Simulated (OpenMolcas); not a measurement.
# UHF/6-31G(d,p) (spherical functions) run of S2 (sulfur dimer)

What is the vertical ionisation energy of S2 (sulfur dimer) at UHF/6-31G** (spherical functions)? 

The results are computed with OpenMolcas 26.06.

**What is known from experiment.**

Reference works put the equilibrium bond length of gaseous S₂ at 1.889 Å [7] and, rounded, 1.89 Å [8]. The harmonic stretching constant is 725.68 cm⁻¹ for ³²S₂ [7], with 725.6 cm⁻¹ also tabulated [8]; both are harmonic constants, not observed fundamentals. For dissociation into two sulfur atoms, compilations give 102.6 kcal/mol at 298 K [4], a figure that recurs as the S–S bond energy [5], and a D₀ of 4.38 eV [6]. D₀ is counted from the lowest vibrational level to ground-state atoms. A well depth calculated without spin-orbit coupling should therefore exceed it by about 0.09 eV, half from zero-point energy and half from the spin-orbit splitting of the atoms. The compiled enthalpy of formation of the gas is 30.80 ± 0.2 kcal/mol at 0 K [1] and 31.02 kcal/mol at 298.15 K, the latter relative to rhombic sulfur [2]; a third table has 129.03 kJ/mol [3], which falls between them. These enthalpies involve the solid element as well as the molecule, so the dissociation energy is the more direct comparison for a molecular calculation.

The first ionisation energy is compiled as 9.36 eV [9] and 9.4 eV [8], while a photoelectron value of 9.38 eV is quoted from earlier work [10]. The compiled electron affinity is 1.66 eV [11]. Double ionisation was measured by electron-ion coincidence spectroscopy on an effusive vapour from heated HgS, with ion selection used to exclude mercury contamination [10]. Spectra taken at photon energies of 40.81 and 90 eV were very similar and place vertical double ionisation at 27.3 ± 0.8 eV, leading to the ¹Σg⁺ state formed by removing the two outermost πg electrons [10]. By comparison with calculations, the next two dication states were assigned as 1 ³Σu⁺, a weak shoulder with an energy of 28.8 ± 0.8 eV, and 1 ³Δu, a stronger peak near 30.0 ± 0.8 eV [10]. In the charge-separated channel, which yields S⁺ + S⁺, the most prominent feature lies at 30.9 ± 0.8 eV and was identified as 1 ³Πg [10]. The error ranges of neighbouring dication states overlap.

Sources

[1] a printed reference work, on enthalpies of formation of small gas molecules
[2] a printed reference work, on heats and free energies of formation of compounds
[3] a printed reference work, on thermochemical and exergy tables of inorganic chemicals
[4] a printed reference work, on bond dissociation energies of gaseous molecules
[5] a printed reference work, on lone pairs, electronegativity and diatomic bond energies
[6] a printed reference work, on spectroscopic constants of diatomic molecules
[7] a printed reference work, on spectroscopic constants of diatomic molecules
[8] a printed reference work, on atomic polarizabilities and spectroscopic constants of diatomic molecules
[9] a printed reference work, on ionic radii, ionisation potentials and electron affinities
[10] "An experimental and theoretical characterization of the electronic structure of doubly ionised disulfur" (2022, doi:10.1038/s41598-022-16327-8)
[11] a printed reference work, on molecular dipole moments, polarizabilities and electron affinities

The runs below aren't set against these values.

## (1) The structure to begin with

The species is S2 (2 atoms), meant as a triplet with charge 0. As SMILES, `S=S`. The bond length is the measured one.

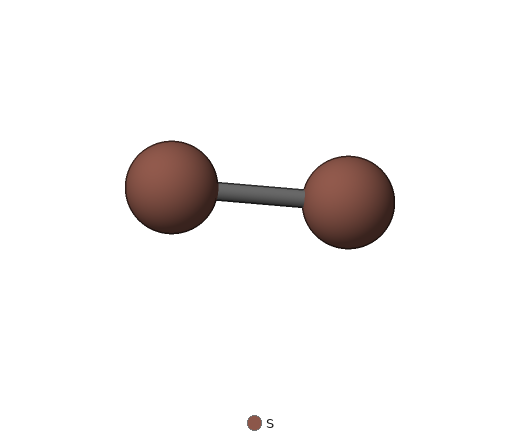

Viewed from a chosen angle; sulfur brown.

## (2) Energy and forces at UHF/6-31G(d,p) (spherical functions)

input.xyz reads:

```xyz
2

S      0.000000     0.000000     0.000000
S      0.000000     0.000000     1.889200
```

job.input reads:

```
&GATEWAY
BasLib
$CurrDir
Coord
input.xyz
Basis
6-31Gss
Group
NoSym
&SEWARD
&SCF
UHF
Spin
3
PrOrbitals
0
&ALASKA
```

The basis set 6-31G** is read from a file made from the Basis Set Exchange's data (not shown).

Launch:

```bash
export MOLCAS_MEM=1860
pymolcas job.input > job.log
```

Output:

```text
--- Start Module: gateway ---
[...]
--- Stop Module: gateway /rc=_RC_ALL_IS_WELL_ ---
[...]
      Basis functions           36
[...]
--- Start Module: scf ---
[...]
       Convergence after  12 Iterations
[...]
::    Total SCF energy                               -795.0135943024
[...]
      Total spin, S                                     1.0094808761
[...]
      Total electronic charge=   32.000000
      Total            charge=   -0.000000
[...]
      Dipole Moment (debye):
      Origin of the operator (angstrom)=    0.0000    0.0000    0.9446
                   X=  1.3995E-15               Y= -2.7101E-16               Z= -4.2893E-14           Total=  4.2917E-14
      Quadrupole Moment (debye*angstrom):
[...]
--- Stop Module: scf /rc=_RC_ALL_IS_WELL_ ---
--- Start Module: alaska ---
[...]
 *              Molecular gradients               *
 **************************************************
  Irreducible representation: a
 ------------------------------------------------------------------------------------------
                              X                       Y                       Z
 ------------------------------------------------------------------------------------------
  S1               -4.64087592290415E-16    4.03390051289121E-17   -8.63593322121758E-03
  S2                4.64087592290414E-16   -4.03390051289121E-17    8.63593322122469E-03
 ------------------------------------------------------------------------------------------
--- Stop Module: alaska /rc=_RC_ALL_IS_WELL_ ---
[...]
```

Wall time 2.2 s (1 thread of Arm Neoverse V2, shared host); peak memory 0.37 GiB.

## (3) The doublet cation at the same level

input.xyz is that of step 2.

job.inp reads:

```
* S2 Hartree-Fock
&GATEWAY
BASLIB=$CurrDir
COORD=input.xyz
BASIS=6-31Gss
GROUP=NoSym
&SEWARD
&SCF
UHF
CHARGE=1
SPIN=2
PRORBITALS=0
&ALASKA
```

The basis set 6-31G** is read from a file made from the Basis Set Exchange's data (not shown).

Launch:

```bash
export MOLCAS_MEM=1860
pymolcas job.inp > job.log
```

Output:

```text
--- Start Module: gateway ---
[...]
--- Stop Module: gateway /rc=_RC_ALL_IS_WELL_ ---
[...]
      Basis functions           36
[...]
--- Start Module: scf ---
[...]
       Convergence after  19 Iterations
[...]
::    Total SCF energy                               -794.6575465156
[...]
      Total spin, S                                     0.5070596643
[...]
      Total electronic charge=   31.000000
      Total            charge=    1.000000
[...]
      Dipole Moment (debye):
      Origin of the operator (angstrom)=    0.0000    0.0000    0.9446
                   X=  7.0284E-16               Y=  1.5609E-15               Z= -1.6894E-11           Total=  1.6894E-11
      Center of Charge (angstrom)
[...]
--- Stop Module: scf /rc=_RC_ALL_IS_WELL_ ---
--- Start Module: alaska ---
[...]
 *              Molecular gradients               *
 **************************************************
  Irreducible representation: a
 ------------------------------------------------------------------------------------------
                              X                       Y                       Z
 ------------------------------------------------------------------------------------------
  S1               -2.71697708301085E-16    1.51202874436694E-16   -8.42212969706360E-02
  S2                2.71697708301084E-16   -1.51202874436693E-16    8.42212969706146E-02
 ------------------------------------------------------------------------------------------
--- Stop Module: alaska /rc=_RC_ALL_IS_WELL_ ---
[...]
```

Wall time 2.3 s (1 thread of Arm Neoverse V2, shared host); peak memory 0.37 GiB.

## (4) What came out

Level: UHF/6-31G** (spherical functions).

```
                                          quantity          value
                          triplet S2: total energy  -795.01359 Eh
                         triplet S2: dipole moment         0.00 D
    triplet S2: HOMO energy (highest over α and β)      -10.39 eV
     triplet S2: LUMO energy (lowest over α and β)        0.05 eV
                                  triplet S2: ⟨S²⟩          2.029
              triplet S2: largest force on an atom     0.444 eV/Å
                      doublet cation: total energy  -794.65755 Eh
doublet cation: HOMO energy (highest over α and β)      -18.13 eV
 doublet cation: LUMO energy (lowest over α and β)       -9.02 eV
                              doublet cation: ⟨S²⟩          0.764
          doublet cation: largest force on an atom     4.331 eV/Å
vertical ionisation energy (to the doublet cation)       9.689 eV
```

In words: Removing an electron at fixed nuclei costs 9.69 eV (223 kcal/mol). The largest force (triplet S2) is 0.44 eV/Å: the shape isn't a stationary point for this species at this level.
